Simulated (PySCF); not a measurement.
**Cl2 (chlorine) at wB97X/aug-cc-pVTZ**

What is the energy change on altering one bond length of Cl2 (chlorine) at wB97X/aug-cc-pVTZ? 

The results are computed with PySCF 2.14.0.

2 further runs of the same task are left out: 2 set aside as unsound or not needed. Runs told in other sessions of the task aren't counted.

**Experimental background.**

Molecular chlorine, $\mathrm{Cl_2}$: measured properties

Chlorine is a diatomic gas under ordinary conditions. The values below are compiled ones from reference works and describe the gaseous molecule.

Spectroscopy gives an equilibrium bond length of $0.1989\ \mathrm{nm}$ [7]. Another compilation has $1.99\ \text{Å}$ [2], and an old value from band spectra is $1.98\ \text{Å}$ [8]. The harmonic constant of the stretching vibration is listed as $559.7\ \mathrm{cm^{-1}}$ [2]. An older spectroscopic value of $564.9\ \mathrm{cm^{-1}}$ [7] is doubtful, since it lies above the usual harmonic constant of about $560\ \mathrm{cm^{-1}}$, and the observed fundamental is lower still.

The spectroscopic dissociation energy $D_0$ is $2.481\ \mathrm{eV}$ [7]. The bond dissociation energy at $298\ \mathrm{K}$, from thermochemical data, is $58.2\ \mathrm{kcal/mol}$ [5], or about $2.5\ \mathrm{eV}$; the same figure is also tabulated simply as the bond energy [6]. The value at $298\ \mathrm{K}$ is expected to exceed $D_0$ by about $0.04\ \mathrm{eV}$, because it includes the thermal enthalpy of the atoms and the molecule. A static calculation without spin-orbit coupling should give a well deeper than $D_0$ by roughly $0.1\ \mathrm{eV}$, about one third of it from zero-point energy and the rest from the spin-orbit lowering of the two free atoms.

The first ionization energy is given as $11.48 \pm 0.01\ \mathrm{eV}$ [1] and as $11.50\ \mathrm{eV}$ [2]. For the electron affinity there are two older values, $2.44\ \mathrm{eV}$ [13] and $2.5\ \mathrm{eV}$ [12]. Both are close to the accepted adiabatic affinity of about $2.4\ \mathrm{eV}$; the vertical affinity is much smaller, as the bond lengthens considerably in the anion.

The mean polarizability volume is $4.50\ \text{Å}^3$ from molar refraction [11]. Other compiled values are $4.6 \times 10^{-30}\ \mathrm{m^3}$ [10] and an older $46.1 \times 10^{-25}\ \mathrm{cm^3}$ [9], which agree with each other at about $4.6\ \text{Å}^3$.

The molar heat capacity of the gas at constant pressure is $34.13\ \mathrm{J\,K^{-1}\,mol^{-1}}$ at $288.15\ \mathrm{K}$ and $1\ \mathrm{atm}$ [4]. At constant volume it is $6.01\ \mathrm{cal\,K^{-1}\,mol^{-1}}$ at room temperature [3], slightly below the usual value of roughly $6.1$ in the same unit.

Sources

[1] a printed reference work, on ionization potentials of molecular species
[2] a printed reference work, on atomic polarizabilities and spectroscopic constants of diatomic molecules
[3] a printed reference work, on kinetic theory and specific heats of gases
[4] a printed reference work, on heat capacities of gases and energy equipartition
[5] a printed reference work, on bond dissociation energies of gaseous molecules
[6] a printed reference work, on lone pairs, electronegativity and diatomic bond energies
[7] a printed reference work, on molecular spectroscopy data for small molecules
[8] a printed reference work, on interatomic potentials and constants of diatomic molecules
[9] a printed reference work, on high-pressure gas chromatography with supercritical mobile phases
[10] a printed reference work, on induced dipole interactions and molecular polarizabilities
[11] a printed reference work, on dipole moments and polarizabilities of small molecules
[12] a printed reference work, on ionization and excitation processes in gas plasmas
[13] a printed reference work, on molecular dipole moments, polarizabilities and electron affinities

The runs below aren't set against these values.

**1. Starting point**

Cl2 has 2 atoms, charge 0, and is taken as a singlet. SMILES: `ClCl`. Geometry: relaxed at GFN2-xTB.

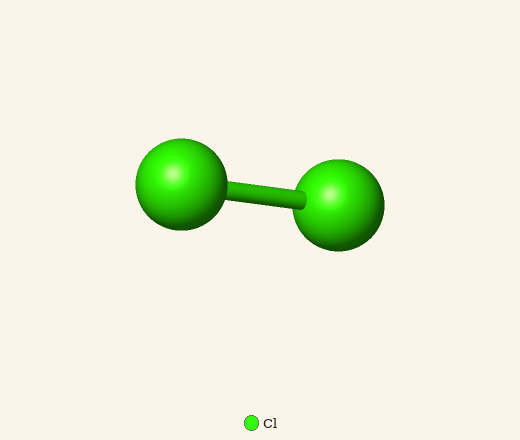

The structure, seen from a chosen angle (chlorine green).

**2. The energy at wB97X/aug-cc-pVTZ**

run.py reads:

```python
from pyscf import gto, dft

mol = gto.M(
    atom=[
    ('Cl', (0.859850, -0.286310, 0.440860)),
    ('Cl', (-0.859850, 0.286310, -0.440860)),
],
    max_memory=1860,
    verbose=3,
    spin=0,
    basis='aug-cc-pvtz',
)

mf = dft.RKS(mol)
mf.xc = 'wb97x'
mf.grids.level = 5
mf.conv_tol = 1e-10
mf.kernel()
if not mf.converged:
    mf = mf.newton().run(mf.mo_coeff, mf.mo_occ)

e_tot = mf.e_tot
print('E(%s) = %.9f' % ('WB97X', e_tot))
```

The run is started by

```console
OMP_NUM_THREADS=1 python run.py
```

Standard output:

```text
converged SCF energy = -920.398507093486
E(WB97X) = -920.398507093
```

Wall time 17 s (1 thread of Intel Xeon Platinum 8259CL at 2.50GHz (Skylake/Cascade Lake), shared host); peak memory 0.47 GiB.

**3. The distorted shape at the same level**

input.py reads:

```python
from pyscf import gto, dft

system = gto.M(
    atom=[
    ('Cl', (1.117844, -0.372216, 0.573138)),
    ('Cl', (-0.859850, 0.286310, -0.440860)),
],
    verbose=4,
    basis='aug-cc-pvtz',
    charge=0,
    max_memory=1860,
    spin=0,
)

ks = dft.RKS(system)
ks.xc = 'wb97x'
ks.conv_tol = 1e-10
ks.grids.level = 5
ks.kernel()
if not ks.converged:
    ks = ks.newton().run(ks.mo_coeff, ks.mo_occ)

e_tot = ks.e_tot
print(f'total energy: {e_tot:.8f} hartree')
```

The run is started by

```console
OMP_NUM_THREADS=1 python input.py
```

Standard output:

```text
PySCF version 2.14.0

[INPUT] num. atoms = 2
[INPUT] num. electrons = 34
[INPUT] charge = 0
[INPUT] spin (= nelec alpha-beta = 2S) = 0
[INPUT] symmetry False subgroup None
[INPUT] Mole.unit = angstrom
[INPUT] Symbol           X                Y                Z      unit          X                Y                Z       unit  Magmom
[INPUT]  1 Cl     1.117844000000  -0.372216000000   0.573138000000 AA    2.112419009988  -0.703386299181   1.083073851581 Bohr   0.0
[INPUT]  2 Cl    -0.859850000000   0.286310000000  -0.440860000000 AA   -1.624881008207   0.541047486724  -0.833104659276 Bohr   0.0

nuclear repulsion = 65.975945858161
number of shells = 26
number of NR pGTOs = 150
number of NR cGTOs = 100
basis = aug-cc-pvtz
ecp = {}

******** <class 'pyscf.dft.rks.RKS'> ********
method = RKS
initial guess = minao
damping factor = 0
level_shift factor = 0
DIIS = <class 'pyscf.scf.diis.CDIIS'>
diis_start_cycle = 1
diis_space = 8
diis_damp = 0
SCF conv_tol = 1e-10
SCF conv_tol_grad = None
SCF max_cycles = 50
direct_scf = True
direct_scf_tol = 1e-13
XC library pyscf.dft.libxc version 7.0.0
    S. Lehtola, C. Steigemann, M. J.T. Oliveira, and M. A.L. Marques.,  SoftwareX 7, 1–5 (2018)
XC functionals = wb97x
radial grids:
    Treutler-Ahlrichs [JCP 102, 346 (1995); DOI:10.1063/1.469408] (M4) radial grids

becke partition: Becke, JCP 88, 2547 (1988); DOI:10.1063/1.454033
pruning grids: <function nwchem_prune>
grids dens level: 5
symmetrized grids: False
atomic radii adjust function: <function treutler_atomic_radii_adjust>
small_rho_cutoff = 0
Set gradient conv threshold to 1e-05
Initial guess from minao.
tot grids = 86096
init E= -920.212121322707
  HOMO = -0.38774113118299  LUMO = -0.26017399483805  gap/eV = 3.47128
cycle= 1 E= -920.360914060204  delta_E= -0.149  |g|= 0.185  |ddm|= 1.04
  HOMO = -0.447743167063029  LUMO = -0.140796529286638  gap/eV = 8.35244
cycle= 2 E= -920.367718566316  delta_E= -0.0068  |g|= 0.0953  |ddm|= 0.129
  HOMO = -0.43409649858572  LUMO = -0.121020447387432  gap/eV = 8.51923
cycle= 3 E= -920.369849791066  delta_E= -0.00213  |g|= 0.0149  |ddm|= 0.0537
  HOMO = -0.43501055633953  LUMO = -0.120319417328531  gap/eV = 8.56318
cycle= 4 E= -920.369921870486  delta_E= -7.21e-05  |g|= 0.00218  |ddm|= 0.00874
  HOMO = -0.43521131612758  LUMO = -0.120350871922978  gap/eV = 8.56779
cycle= 5 E= -920.369924930443  delta_E= -3.06e-06  |g|= 0.000596  |ddm|= 0.00255
  HOMO = -0.435101781146407  LUMO = -0.120232752817377  gap/eV = 8.56802
cycle= 6 E= -920.369925035923  delta_E= -1.05e-07  |g|= 6.7e-05  |ddm|= 0.000499
  HOMO = -0.43511088565625  LUMO = -0.120242647098796  gap/eV = 8.56800
cycle= 7 E= -920.369925038979  delta_E= -3.06e-09  |g|= 7.61e-06  |ddm|= 0.00012
  HOMO = -0.435113990904422  LUMO = -0.120245982989512  gap/eV = 8.56799
cycle= 8 E= -920.369925039019  delta_E= -4.02e-11  |g|= 8.49e-07  |ddm|= 1.91e-05
  HOMO = -0.435113763127728  LUMO = -0.120245767116575  gap/eV = 8.56799
Extra cycle  E= -920.369925039018  delta_E= 1.48e-12  |g|= 3.43e-07  |ddm|= 1.44e-06
converged SCF energy = -920.369925039018
total energy: -920.36992504 hartree
```

Wall time 17 s (1 thread of Intel Xeon Platinum 8259CL at 2.50GHz (Skylake/Cascade Lake), shared host); peak memory 0.47 GiB.

**4. What came out**

At wB97X/aug-cc-pVTZ:

| quantity | value |
| --- | --- |
| first shape: total energy | -920.39851 Eh |
| first shape: dipole moment | 0.00 D |
| first shape: HOMO energy | -11.26 eV |
| first shape: LUMO energy | -1.10 eV |
| first shape: HOMO–LUMO gap | 10.16 eV |
| distorted shape: total energy | -920.36993 Eh |
| distorted shape: dipole moment | 0.00 D |
| distorted shape: HOMO energy | -11.84 eV |
| distorted shape: LUMO energy | -3.27 eV |
| distorted shape: HOMO–LUMO gap | 8.57 eV |
| energy change with the Cl1–Cl2 bond stretched from 2.016 to 2.318 Å | 0.778 eV |

**Reading.** With the Cl1–Cl2 bond stretched from 2.016 to 2.318 Å the energy rises by 0.78 eV (17.9 kcal/mol). The first shape isn't relaxed at this level, so the change isn't measured from a minimum.
